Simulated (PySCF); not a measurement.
**One shape, several levels: doublet HBr+**

We compute a comparison of 4 runs (UBLYP/cc-pVTZ, UCAM-B3LYP/cc-pVTZ, UTPSS/cc-pVTZ, USCS-MP2/cc-pVTZ) of doublet HBr+. Input form: a Python script.

The calculation is run with PySCF 2.14.0.

4 further runs of the same task are left out: 4 set aside as unsound or not needed. Runs told in other sessions of the task aren't counted.

**Experimental background.**

Compiled equilibrium bond lengths of gaseous HBr are 0.1414 nm from spectroscopy [12] and 1.4145 Å from microwave spectroscopy [14]; a bond length of 1.41 Å is also tabulated [13]. Rotational constants were obtained from infrared line positions of the gas in an absorption cell, with a grating spectrometer that fully separated the lines of the two bromine isotopes [8]. For H⁷⁹Br, B₀ is 8.3516 ± 0.0001 cm⁻¹ and B₁ is 8.1190 ± 0.0001 cm⁻¹; for H⁸¹Br they are 8.3490 ± 0.0002 and 8.1165 ± 0.0002 cm⁻¹ [8]. The derived equilibrium constant of H⁷⁹Br, Bₑ = 8.4678 ± 0.0001 cm⁻¹ [8], is the one that corresponds to a calculated minimum-energy geometry. A compiled B of 8.46 cm⁻¹ [7] lies close to this equilibrium constant and well above B₀. The same infrared study places the fundamental of H⁷⁹Br at 2558.939 ± 0.001 cm⁻¹, and the first overtone at 5027.378 cm⁻¹ for H⁷⁹Br and 5026.636 cm⁻¹ for H⁸¹Br [8]. It also quotes a third overtone of H⁷⁹Br at 9694.495 cm⁻¹ from earlier photographic work [8]. Anharmonic analysis of the band centres gives a harmonic frequency ωₑ of 2649.855 cm⁻¹ for H⁷⁹Br [8]. Anharmonicity thus lowers the fundamental by about 91 cm⁻¹, and a harmonic calculation belongs beside ωₑ. Of the compiled stretching frequencies, 2558 cm⁻¹ for the vapour [18] matches the fundamental and 2650 cm⁻¹ [12] the harmonic value.

The compiled dissociation energies are 87.5 kcal/mol at 298 K [1], 87 kcal/mol [3] and 362 kJ/mol [2], which agree to within about 4 kJ/mol. A static well depth computed without spin-orbit coupling lies higher than the dissociation energy at absolute zero for two reasons: the zero-point energy of the molecule takes away about 16 kJ/mol, and the spin-orbit stabilisation of the free bromine atom about 15 kJ/mol more. At 298 K, thermal enthalpy restores about 4 kJ/mol. The enthalpy of formation of the gas from the elements is compiled as −36.2 kJ/mol [4, 5] and as −8.66 kcal/mol [6], the same value in different units; at 298 K the reference state of bromine is the liquid, so a calculation that starts from gaseous Br₂ must also include its vaporisation. The permanent dipole moment is compiled as 2.74 × 10⁻³⁰ C m [9], 0.82 D [10] and 0.827 D [11], which agree to about one per cent. Mean polarisability volumes are 3.49 Å³ from molar refraction [16], 3.58 × 10⁻²⁴ cm³ in an older compilation [15] and 3.61 × 10⁻²⁴ cm³ [17]; 1 Å³ equals 10⁻²⁴ cm³, so these values span 0.12 Å³. For the deuterated molecule DBr, the magnitude of the ⁷⁹Br nuclear quadrupole coupling is compiled as 533 MHz [19]. Comparison with a computed electric field gradient also requires the quadrupole moment of the ⁷⁹Br nucleus.

Sources

[1] a printed reference work, on bond dissociation energies of gaseous molecules
[2] a printed reference work, on chemical bonds, bond energies and intermolecular forces
[3] a printed reference work, on electronegativity, bond polarity and oxidation numbers
[4] a printed reference work, on thermochemical and physical properties of inorganic compounds
[5] a printed reference work, on standard thermodynamic data of elements and compounds
[6] a printed reference work, on heats and free energies of formation of compounds
[7] a printed reference work, on rotational energy levels and spectroscopy of linear molecules
[8] "Infrared Spectrum of Hydrobromic Aid" (1960, doi:10.6028/jres.064A.039)
[9] a printed reference work, on preparation and properties of halogens and hydrogen halides
[10] a printed reference work, on bond lengths and dipole moments of small molecules
[11] a printed reference work, on permittivity and dipole moments of gases
[12] a printed reference work, on molecular spectroscopy data for small molecules
[13] a printed reference work, on bond energies and bond lengths of simple molecules
[14] a printed reference work, on bond lengths and angles of gas-phase inorganic molecules
[15] a printed reference work, on heats of formation and intermolecular forces of molecules
[16] a printed reference work, on dipole moments and polarizabilities of small molecules
[17] a printed reference work, on molecular dipole moments, polarizabilities and electron affinities
[18] a printed reference work, on XH stretching frequencies of simple hydrides
[19] a printed reference work, on nuclear quadrupole coupling in diatomic halides

This is context; the session makes no direct comparison.

**1. Starting point**

HBr+: 2 atoms, total charge +1, spin state doublet. SMILES of the parent species: `Br`. The coordinates come from a GFN2-xTB relaxation. That shape belongs to the parent species and isn't relaxed for this state.

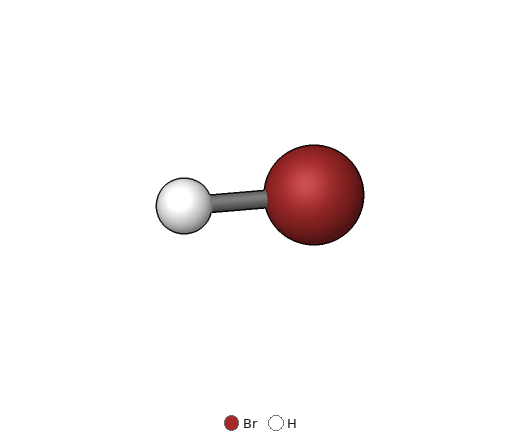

The structure, seen from a chosen angle (bromine red, hydrogen white).

**2. A single-point energy at UBLYP/cc-pVTZ (run 1)**

File input.py:

```python
from pyscf import gto, dft

system = gto.M(
    atom=[
    ('Br', (-0.594900, 0.214950, -0.300840)),
    ('H', (0.594900, -0.214950, 0.300840)),
],
    verbose=3,
    max_memory=1860,
    spin=1,
    basis='cc-pvtz',
    charge=1,
)

ks = dft.UKS(system)
ks.xc = 'blyp'
ks.grids.level = 5
ks.conv_tol = 1e-10
ks.kernel()
if not ks.converged:
    ks = ks.newton().run(ks.mo_coeff, ks.mo_occ)

e_tot = ks.e_tot
print(f'total energy: {e_tot:.8f} hartree')
```

On the command line:

```sh
$ OMP_NUM_THREADS=1 python input.py
```

Output:

```text
WARN: HOMO -0.291106416895914 >= LUMO -0.291106416895915

WARN: HOMO -0.591048228963747 >= LUMO -0.590427531466881

WARN: HOMO -0.590941802722854 >= LUMO -0.590214353653327

converged SCF energy = -2574.40087186722  <S^2> = 0.75194566  2S+1 = 2.0019447
total energy: -2574.40087187 hartree
```

Wall time 2.8 s (1 thread of AMD EPYC 9R45 (Zen 5), shared host); peak memory 0.28 GiB.

**3. The energy at UCAM-B3LYP/cc-pVTZ (run 2)**

File calc.py:

```python
from pyscf import gto, dft

molecule = gto.Mole()
molecule.atom = '''
Br  -0.594900   0.214950  -0.300840
H    0.594900  -0.214950   0.300840
'''
molecule.charge = 1
molecule.verbose = 3
molecule.basis = 'cc-pvtz'
molecule.spin = 1
molecule.max_memory = 1860
molecule.build()

ks = dft.UKS(molecule, xc='cam-b3lyp')
ks.conv_tol = 1e-10
ks.grids.level = 5
ks.kernel()
if not ks.converged:
    ks = ks.newton().run(ks.mo_coeff, ks.mo_occ)

etot = ks.e_tot
print('Final energy', etot)
```

On the command line:

```sh
$ OMP_NUM_THREADS=1 python calc.py
```

Output:

```text
WARN: HOMO -0.367861697402366 >= LUMO -0.367861697402367

converged SCF energy = -2574.49622836811  <S^2> = 0.75277033  2S+1 = 2.0027684
Final energy -2574.4962283681057
```

It took 5.4 s on 1 thread of AMD EPYC 9R45 (Zen 5), shared host; peak memory 0.28 GiB.

Run 3 isn't shown in full; the table further down has it.

**4. A single-point energy at USCS-MP2/cc-pVTZ (run 4)**

File calc.py:

```python
from pyscf import gto, mp

mol = gto.M(
    atom='Br -0.594900 0.214950 -0.300840; H 0.594900 -0.214950 0.300840',
    spin=1,
    verbose=3,
    basis='cc-pvtz',
    charge=1,
    max_memory=1860,
)

mf = mol.UHF()
mf.conv_tol = 1e-10
mf.kernel()
if not mf.converged:
    mf = mf.newton().run(mf.mo_coeff, mf.mo_occ)

pt = mp.MP2(mf, frozen=9).run()
energy = mf.e_tot + 1.2 * pt.e_corr_os + pt.e_corr_ss / 3
print('E = %.10f Eh' % energy)
```

On the command line:

```sh
$ OMP_NUM_THREADS=1 python calc.py
```

Output:

```text
converged SCF energy = -2572.65559596402  <S^2> = 0.76009028  2S+1 = 2.010065
E(UMP2) = -2572.85537442676  E_corr = -0.199778462744271
E(SCS-UMP2) = -2572.84839217742  E_corr = -0.192796213397176
E = -2572.8483921774 Eh
```

Run time: 0.74 s. Hardware: 1 thread of AMD EPYC 9R45 (Zen 5), shared host; peak memory 0.13 GiB.

**5. All runs side by side**

| run | level | integration grid | frozen core orbitals | energy (Eh) | HOMO energy (eV) | LUMO energy (eV) | ⟨S²⟩ | wall time |
| --- | --- | --- | --- | --- | --- | --- | --- | --- |
| 1 | UBLYP/cc-pVTZ | 5 | – | -2574.400872 | -16.12 | -16.05 | 0.752 | 2.8 s |
| 2 | UCAM-B3LYP/cc-pVTZ | 5 | – | -2574.496228 | -19.09 | -13.55 | 0.753 | 5.4 s |
| 3 | UTPSS/cc-pVTZ | 5 | – | -2574.281531 | -16.40 | -15.91 | 0.753 | 3.9 s |
| 4 | USCS-MP2/cc-pVTZ | – | 9 | -2572.848392 | -20.79 | -9.70 | 0.760 | 0.74 s |

**6. Outcome**

| quantity | value |
| --- | --- |
| run 4: total energy | -2572.84839 Eh |
| run 4: HOMO energy (Hartree–Fock orbitals) (highest over α and β) | -20.79 eV |
| run 4: LUMO energy (Hartree–Fock orbitals) (lowest over α and β) | -9.70 eV |
| run 4: correlation energy (9 core orbitals frozen) | -192.8 mEh |
| run 4: ⟨S²⟩ of the reference determinant | 0.760 |

**Reading.** Totals of different functionals can't be ranked against each other. All runs together took 13 s, the longest 5.4 s.
